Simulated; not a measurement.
**C2H4O: composite energy at a relaxed geometry in Python**

A script is to give a composite energy at a relaxed geometry; the system is C2H4O.

Program: the Python package of the program. The levels of theory stand in the script. These are calculated values, not measurements.

**Experimental background.**

Acetaldehyde has been measured as a gas and as a molecule held in cold ices. Rotational constants have been determined for the doubly deuterated species CHD₂CHO in its ground vibrational state, by millimetre and submillimetre spectroscopy of low-pressure gas at room temperature. For the Out configuration, of $C_1$ symmetry, $A = 45141.6390(39)$, $B = 9176.20044(90)$ and $C = 8187.14615(81)$ MHz; for the higher-energy In configuration, of $C_s$ symmetry, $A = 47940.4115(57)$, $B = 8778.6906(14)$ and $C = 8175.0645(13)$ MHz [1].

In the singly deuterated species CH₂DCHO, the Out configuration lies above the In configuration by $15.55866(4)$ cm$^{-1}$, a value quoted from earlier work [1]. This is purely a difference in zero-point energy: a static calculation gives the two configurations the same energy.

The infrared bands come from ices, so the surroundings may shift them from their gas-phase positions. The C=O stretch lies at $1732.2$ cm$^{-1}$ in CO ice at 15 K [2], and at $1728$ cm$^{-1}$ for acetaldehyde formed in ultraviolet-irradiated CO:CH₄ ice, where a contribution from formaldehyde was assumed to be absent because none was seen on desorption [4]. In CH₃CH¹⁸O, formed in a reactive ice at 10 K, it lies at $1677$ cm$^{-1}$ [3], mainly because of the heavier oxygen.

The band of the symmetric CH₃ deformation mixed with CH wagging is at $1349.4$ cm$^{-1}$ in CO ice at 15 K [2]. In CH₃CH¹⁸O the CH₃ deformation is at $1351$ cm$^{-1}$ and the C–C stretch at $1133$ cm$^{-1}$, both within 1 cm$^{-1}$ of their positions in the main isotopologue [3].

In photoionisation mass spectrometry of the gas formed during CO₂ hydrogenation over activated CuFeO₂, the signal at $m/z = 44$ has an inflection at a photon energy of $10.25$ eV, assigned to acetaldehyde after other species of that mass were excluded [5]. The inflection served to identify the molecule and is not a precise ionisation energy.

Sources

[1] "Millimetre and sub-millimetre spectroscopy of doubly deuterated acetaldehyde (CHD2CHO) and first detection towards IRAS 16293-2422" (2023, arXiv:2301.06315)
[2] "Infrared spectra of complex organic molecules in astronomically relevant ice matrices. I. Acetaldehyde, ethanol, and dimethyl ether" (2017, arXiv:1712.04796)
[3] "Formation of complex molecules in translucent clouds: Acetaldehyde, vinyl alcohol, ketene, and ethanol via nonenergetic processing of C2H2 ice" (2020, arXiv:2002.06971)
[4] "Formation of NH2CHO and CH3CHO upon UV photoprocessing of interstellar ice analogs" (2020, arXiv:2004.01151)
[5] "Ambient-pressure hydrogenation of CO2 into long-chain olefins" (2022, doi:10.1038/s41467-022-29971-5)

The values used for the comparison:

A printed reference work, data compilation reports, for the gas of C2H4O: rotational constant 0.339 cm⁻¹.

The runs below are set against these values where they give the same quantity.

### Step 1. The structure

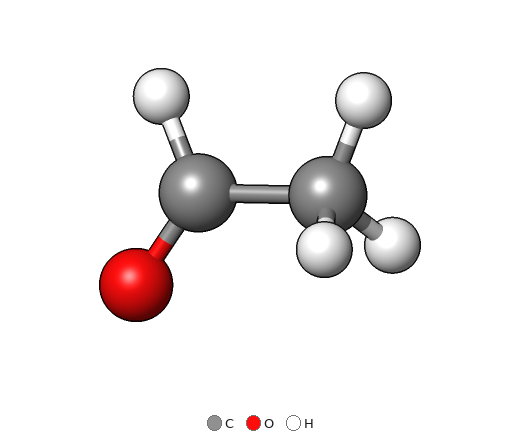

The starting structure, viewed from a chosen angle; carbon grey, oxygen red, hydrogen white.

No structure file is read: the coordinates are typed or built in the script.

### Step 2. The code

Input file c2h4o_composite.py:

```python
# -*- coding: utf-8 -*-
"""A composite energy for C2H4O: DFT geometry, MP2 basis limit, coupled-cluster correction."""

import itertools

import dft as az
from ase import Atoms
from ase.data import atomic_numbers, covalent_radii
import numpy as np

BASIS_SET = "def2-SVP"
FUNCTIONAL = "r2SCAN"

atoms = Atoms(["C", "C", "O", "H", "H", "H", "H"], positions=[
    (-0.50802, 0.3281, -0.22829),
    (0.67316, -0.4197, 0.3125),
    (1.20821, -1.3418, -0.23389),
    (-1.34699, -0.35989, -0.32559),
    (-0.27669, 0.69039, -1.22875),
    (-0.78906, 1.15823, 0.41087),
    (1.03939, -0.05533, 1.29315),
])
c2h4o = az.Crystal.molecule_from_ase(atoms)

model = (
    c2h4o.calculation()
    .basis(gaussian=BASIS_SET)
    .functional(FUNCTIONAL)
)
symbols = [site.symbol for site in c2h4o.cartesian_sites]
start = np.array([site.position_ang for site in c2h4o.cartesian_sites], dtype=float)
data = model.relax(force_tolerance=0.01).run(threads=1).report
end = np.array(data["positions_ang"])
# pairs closer than 1.2 times the sum of covalent radii, before or after
radius = [covalent_radii[atomic_numbers[s]] for s in symbols]
span = lambda where, i, j: np.linalg.norm(where[i] - where[j])
bonded = [(i, j) for i, j in itertools.combinations(range(len(symbols)), 2) if min(span(start, i, j), span(end, i, j)) < 1.2 * (radius[i] + radius[j])]
print("pair        before    after (A)")
for i, j in bonded:
    print(f"{symbols[i]}{i}-{symbols[j]}{j}".ljust(10), f"{span(start, i, j):8.4f} {span(end, i, j):8.4f}")

minimum = az.Crystal.molecule()
for symbol, place in zip(symbols, end):
    minimum = minimum.atom(symbol, place.tolist())
at_minimum = minimum.calculation()
# MP2 extrapolated to the basis limit, plus the small-basis difference CCSD(T) - MP2
level = lambda method, basis: at_minimum.basis(gaussian=basis).correlation(method).run(threads=1).report
small, large, cluster = level("mp2", "cc-pVDZ"), level("mp2", "cc-pVTZ"), level("ccsd_t", "cc-pVDZ")
corr = lambda each: (each["free_energy_ev"] - each["reference_energy_ev"]) / 27.211386246
mp2_limit = (27 * corr(large) - 8 * corr(small)) / 19
pieces = {"HF / cc-pVTZ": large["reference_energy_ev"] / 27.211386246, "MP2 correlation, DZ-TZ limit": mp2_limit, "CCSD(T) - MP2 / cc-pVDZ": corr(cluster) - corr(small)}
for name, value in pieces.items():
    print(f"{name:32s} {value:14.6f} Ha")
print(f"{'sum':32s} {sum(pieces.values()):14.6f} Ha")
print("T1 diagnostic", round(cluster["correlation"]["coupled_cluster"]["t1_diagnostic"], 4))
```

### Step 3. Running it

Started as:

```sh
> python c2h4o_composite.py
```

The log of the run:

```text
pair        before    after (A)
C0-C1        1.4989   1.5010
C0-H3        1.0893   1.1034
C0-H4        1.0889   1.0985
C0-H5        1.0847   1.1033
C1-O2        1.1980   1.2057
C1-H6        1.1084   1.1275
HF / cc-pVTZ                        -152.973605 Ha
MP2 correlation, DZ-TZ limit          -0.614197 Ha
CCSD(T) - MP2 / cc-pVDZ               -0.043130 Ha
sum                                 -153.630932 Ha
T1 diagnostic 0.0146
```

It took 42 s on 1 thread of Arm Neoverse V1, shared host; peak memory 0.28 GiB.

### Step 4. How the relaxation of run 0 went

Relaxation path:

| step | E - E(step 1) (eV) | largest force component (eV/Å) |
| --- | --- | --- |
| 1 | 0.0000 | 0.5724 |
| 2 | -0.0202 | 0.1256 |
| 3 | -0.0181 | 0.2885 |
| 4 | -0.0220 | 0.0501 |
| 5 | -0.0257 | 0.1015 |
| 6 | -0.0197 | 0.7280 |
| 7 | -0.0330 | 0.1438 |
| 8 | -0.0411 | 0.2933 |
| 9 | -0.0338 | 0.9428 |
| 10 | -0.0494 | 0.2137 |
| 11 | -0.0568 | 0.1636 |
| 12 | -0.0664 | 0.1201 |
| 13 | -0.0670 | 0.3380 |
| 14 | -0.0656 | 0.1907 |
| 15 | -0.0728 | 0.1610 |
| 16 | -0.0755 | 0.0144 |
| 17 | -0.0756 | 0.0016 |

Step 1 is the start. Steps 3, 6, 9, 14 were tried and not accepted.

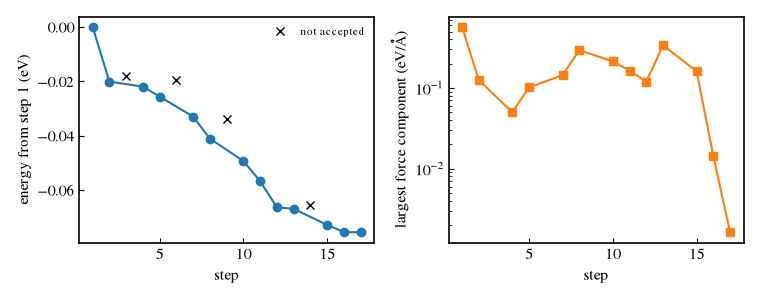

Energy and largest force along the relaxation.

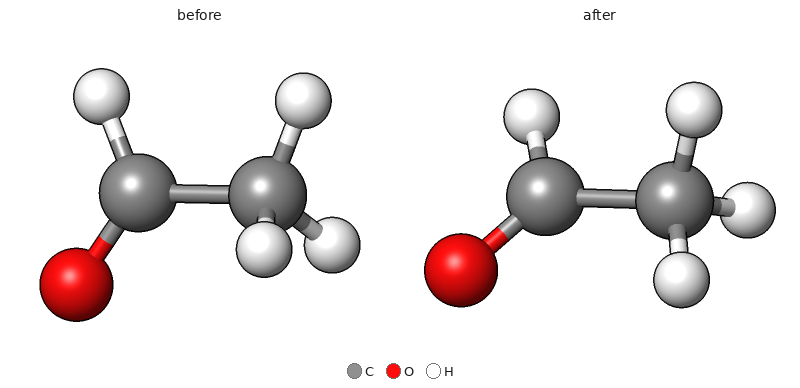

The structure before (left) and after (right) the relaxation, drawn at the same scale.

Before: Bond lengths: C1–C2 1.499 Å, C2–O3 1.198 Å, C1–H4 1.089 Å, C1–H5 1.089 Å, C1–H6 1.085 Å, C2–H7 1.108 Å. Angles: C1–C2–O3 124.8°, C1–C2–H7 114.6°, O3–C2–H7 120.6°, C2–C1–H4 108.9°, C2–C1–H5 109.3°, C2–C1–H6 111.9°, H4–C1–H5 107.0°, H4–C1–H6 109.7°, H5–C1–H6 110.0°.

After: Bond lengths: C1–C2 1.501 Å, C2–O3 1.206 Å, C1–H4 1.103 Å, C1–H5 1.098 Å, C1–H6 1.103 Å, C2–H7 1.127 Å. Angles: C1–C2–O3 124.9°, C1–C2–H7 114.4°, O3–C2–H7 120.7°, C2–C1–H4 109.6°, C2–C1–H5 110.7°, C2–C1–H6 109.7°, H4–C1–H5 110.2°, H4–C1–H6 106.2°, H5–C1–H6 110.3°.

Run 0 is this relaxation; the runs after it count from 1.

### Step 5. Run by run

One row for each of the 3 runs:

| run | basis | method | energy (eV) | iterations in all | CPU time (s) |
| --- | --- | --- | --- | --- | --- |
| 1 | cc-pVDZ | mp2 | -4173.8441 | 12 | 0.35 |
| 2 | cc-pVTZ | mp2 | -4178.0772 | 12 | 1.8 |
| 3 | cc-pVDZ | ccsd_t | -4175.0177 | 19 | 1.4 |

### Step 6. Outcome

| quantity | value |
| --- | --- |
| T1 diagnostic | 0.0146 |
| composite energy | -153.630932 Ha |
| runs compared | 3 |

What this shows: All 3 runs converged, in 12 to 19 cycles. A T1 diagnostic under about 0.02 supports a single-reference treatment, as here. The relaxed geometry gives a rotational constant B of 0.33814 cm⁻¹ for the commonest isotopes; measured is 0.339 cm⁻¹ (a printed reference work, data compilation), a miss of -0.3 %. Ground-state constants hold zero-point motion. Run 0: The relaxation took 12 moves; the largest shift is 0.602 Å, of atom 7 (H). The sum leaves out core correlation, relativity, the Hartree-Fock basis error and zero-point energy; a DZ-TZ extrapolation is rough. Inner cores stay frozen, so this is valence correlation. An extrapolation from small basis sets is rough.
